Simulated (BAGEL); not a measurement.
# PBE0/cc-pVTZ (density fitting with qzvpp-jkfit) run of LiH (SMILES [LiH])

What is the energy change on altering one bond length of LiH at PBE0/cc-pVTZ (density fitting with qzvpp-jkfit)? 

The calculation is run with BAGEL 1.2.2.

17 further runs of the same task are left out: 17 set aside as unsound or not needed.

**What is known from experiment.**

Lithium hydride, LiH, free molecule: measured properties

For the X ¹Σ⁺ ground state, reference works give an equilibrium bond length of 1.596 Å [7], with 1.59535 Å [9] and 1.60 Å [10] as further compiled values. The harmonic wavenumber ω_e is 1405.6 cm⁻¹ [7] or 1405.7 cm⁻¹ [6], and the rotational constant B_e is 7.514 cm⁻¹ [7]. Taken with the bond length, this B_e fits ⁷LiH. A rotational constant given simply as B, 7.51 cm⁻¹ [8], matches B_e and not the slightly smaller constant of the vibrational ground level.

The compiled dipole moments are 5.884 D [11], 5.88 D [10] and −5.882 D [12]. The last follows a convention in which a positive sign would put the negative charge on lithium [12], so its minus sign means Li⁺H⁻.

Three lines of the A ¹Σ⁺ – X ¹Σ⁺ system of ⁷LiH were measured by laser-induced fluorescence in a cold supersonic beam, with lithium supplied by laser ablation [5]. From v″ = 0 to v′ = 3, R(0) lies at 805798.1 GHz and R(1) at 805702.4 GHz; from v″ = 1 to v′ = 6, R(0) lies at 797837.6 GHz [5]. The wavemeter's absolute accuracy was ±0.6 GHz, and the frequencies agree with earlier tabulated ones or, for untabulated lines, with values from Dunham coefficients [5]. Each is a transition between single rovibrational levels, to be compared with a calculated level difference and not with a vertical excitation energy.

The compiled energy for dissociation into gaseous atoms is 56 kcal/mol at 0 K [3], and the bond enthalpy at 298 K is 56.91 ± 0.01 kcal/mol [1]. The zero-point energy, about 2 kcal/mol, has to be added to the 0 K value before it is compared with a calculated well depth. The standard enthalpy of formation of the gas is 139.2 kJ/mol [15], which is consistent with the 298 K bond enthalpy.

The compiled electron affinity is 0.342 ± 0.012 eV [4]. Two further compiled values belong to the deuterated molecule, LiD: a first ionization energy of 7.7 ± 0.1 eV [13], and a quadrupole coupling eqQ at the deuteron of 0.033 ± 0.001 MHz, from molecular beam resonance [14]. The isotope shift of the ionization energy is well below the quoted uncertainty.

One compiled dissociation energy, 2.43 eV, is labelled as a room-temperature value [2]. The label is doubtful, since the figure matches the 0 K energy and falls below the 298 K enthalpy.

Sources

[1] a printed reference work, on ionic radii and diatomic bond strengths tables
[2] a printed reference work, on covalent bonding in s-state diatomic molecules
[3] a printed reference work, on heats of formation and dissociation energies
[4] a printed reference work, on electron affinities of molecules and radicals
[5] "A supersonic beam of cold lithium hydride molecules" (2006, arXiv:physics/0612163)
[6] a printed reference work, on ab initio calculations of small molecule properties
[7] a printed reference work, on spectroscopic constants of diatomic molecules
[8] a printed reference work, on rotational energy levels and spectroscopy of linear molecules
[9] a printed reference work, on spectroscopic constants of diatomic molecules
[10] a printed reference work, on bond lengths and dipole moments of small molecules
[11] a printed reference work, on electric dipole moments of small molecules
[12] a printed reference work, on semiempirical orbital calculations compared with observed diatomic molecules
[13] a printed reference work, on gas-phase ionization energies and ion formation enthalpies
[14] a printed reference work, on hyperfine interactions from molecular beam resonance spectroscopy
[15] a printed reference work, on thermodynamic formation data for lead, lithium, magnesium compounds

The runs below aren't set against these values.

## Step 1: Starting point

LiH has 2 atoms, charge 0, and is taken as a singlet. SMILES: `[LiH]`. Geometry: the measured bond length.

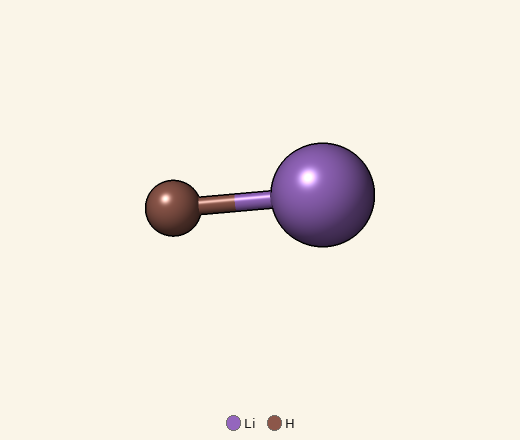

Viewed from a chosen angle; lithium purple, hydrogen brown.

## Step 2: A single-point energy at PBE0/cc-pVTZ (density fitting with qzvpp-jkfit)

Contents of job.json:

```json
{ "bagel": [

{
  "title": "molecule",
  "basis": "cc-pvtz.json",
  "df_basis": "qzvpp-jkfit",
  "angstrom": true,
  "geometry": [
    { "atom": "Li", "xyz": [       0.000000,       0.000000,       0.000000 ] },
    { "atom": "H", "xyz": [       0.000000,       0.000000,       1.595700 ] }
  ]
},

{ "title": "ks", "xc_func": "pbe0" },

{ "title": "print", "file": "orbitals.molden", "orbitals": true }

]}
```

The basis set cc-pVTZ is read from a file made from the Basis Set Exchange's data (not shown).

The run is started by

```bash
$ BAGEL_NUM_THREADS=1 BAGEL job.json > job.out
```

The log of the run:

```text
* using 1 threads per process

  ===============================================================
  ===============================================================

  *** Geometry ***

  { "atom" : "Li", "xyz" : [      0.000000,      0.000000,      0.000000 ] },
  { "atom" : "H", "xyz" : [      0.000000,      0.000000,      3.015436 ] },

  Number of auxiliary basis functions:       69

  Since a DF basis is specified, we compute 2- and 3-index integrals:
    o Being stored without compression. Storage requirement is 0.001 GB

  Number of basis functions:       44
  Number of electrons      :        4

    * METHOD: MOLECULE                             0.01

  *** Kohn-Sham DFT ***

    * Removing 1560 points whose weight is below 1.00e-10
    * Grid points: 28252

  === Nuclear Repulsion ===
     0.9948810127

       - DIIS with orbital gradients will be used.

  === KS iteration (pbe0 / cc-pvtz.json) ===
      0         -7.60895896          0.03963690           0.04
      1         -8.03645872          0.00995845           0.04
      2         -8.05095839          0.00172476           0.03
      3         -8.05144764          0.00020867           0.03
      4         -8.05145752          0.00006264           0.03
      5         -8.05145869          0.00000561           0.03
      6         -8.05145870          0.00000038           0.03
      7         -8.05145870          0.00000009           0.03
      8         -8.05145870          0.00000000           0.03
    * SCF iteration converged.

    * Permanent dipole moment:
           (    0.000000,    -0.000000,     2.255393) a.u.

    * METHOD: KS                                   0.36

    * METHOD: PRINT                                0.00

  ===============================================================
```

Run time: 0.65 s. Hardware: 1 thread of Intel Xeon Platinum 8488C (Sapphire Rapids), shared host.

## Step 3: The distorted shape

Contents of job.json:

```json
{ "bagel": [

{
  "title": "molecule",
  "basis": "cc-pvtz.json",
  "df_basis": "qzvpp-jkfit",
  "angstrom": "true",
  "geometry": [
    { "atom": "Li", "xyz": [       0.000000,       0.000000,      -1.276600 ] },
    { "atom": "H", "xyz": [       0.000000,       0.000000,       1.595700 ] }
  ]
},

{ "title": "ks", "xc_func": "pbe0" },

{ "title": "print", "file": "orbitals.molden", "orbitals": "true" }

]}
```

The basis set cc-pVTZ is read from a file made from the Basis Set Exchange's data (not shown).

The run is started by

```bash
$ BAGEL_NUM_THREADS=1 BAGEL job.json > job.out
```

The log of the run:

```text
* using 1 threads per process

  ===============================================================
  ===============================================================

  *** Geometry ***

  { "atom" : "Li", "xyz" : [      0.000000,      0.000000,     -2.412424 ] },
  { "atom" : "H", "xyz" : [      0.000000,      0.000000,      3.015436 ] },

  Number of auxiliary basis functions:       69

  Since a DF basis is specified, we compute 2- and 3-index integrals:
    o Being stored without compression. Storage requirement is 0.001 GB

  Number of basis functions:       44
  Number of electrons      :        4

    * METHOD: MOLECULE                             0.02

  *** Kohn-Sham DFT ***

    * Removing 964 points whose weight is below 1.00e-10
    * Grid points: 28848

  === Nuclear Repulsion ===
     0.5527039766

       - DIIS with orbital gradients will be used.

  === KS iteration (pbe0 / cc-pvtz.json) ===
      0         -7.06426184          0.01974706           0.04
      1         -7.81442929          0.02297632           0.03
      2         -7.52635064          0.02140021           0.03
      3         -7.95882543          0.01083322           0.03
      4         -7.98108413          0.00663997           0.03
      5         -7.98749292          0.00456799           0.04
      6         -7.99077251          0.00262350           0.03
      7         -7.99213534          0.00075843           0.03
      8         -7.99225041          0.00003496           0.03
      9         -7.99225072          0.00000441           0.03
     10         -7.99225073          0.00000096           0.03
     11         -7.99225073          0.00000021           0.03
     12         -7.99225073          0.00000002           0.04
     13         -7.99225073          0.00000000           0.03
    * SCF iteration converged.

    * Permanent dipole moment:
           (   -0.000000,    -0.000000,     3.223952) a.u.

    * METHOD: KS                                   0.55

    * METHOD: PRINT                                0.00

  ===============================================================
```

Run time: 0.87 s. Hardware: 1 thread of Intel Xeon Platinum 8488C (Sapphire Rapids), shared host.

## Step 4: Outcome

At PBE0/cc-pVTZ (density fitting with qzvpp-jkfit):

| quantity | value |
| --- | --- |
| first shape: total energy | -8.05146 Eh |
| first shape: dipole moment | 5.73 D |
| first shape: HOMO energy | -5.43 eV |
| first shape: LUMO energy | -1.08 eV |
| first shape: HOMO–LUMO gap | 4.35 eV |
| distorted shape: total energy | -7.99225 Eh |
| distorted shape: dipole moment | 8.19 D |
| distorted shape: HOMO energy | -4.59 eV |
| distorted shape: LUMO energy | -2.20 eV |
| distorted shape: HOMO–LUMO gap | 2.39 eV |
| energy change with the Li1–H2 bond stretched from 1.596 to 2.872 Å | 1.611 eV |

What this shows: One bond (distorted shape) is far stretched, which a spin-restricted single reference describes badly; a broken-symmetry solution may lie lower. With the Li1–H2 bond stretched from 1.596 to 2.872 Å the energy rises by 1.61 eV (155 kJ/mol). The first shape isn't relaxed at this level, so the change isn't measured from a minimum. A restricted reference can't describe the breaking bond well at this length.
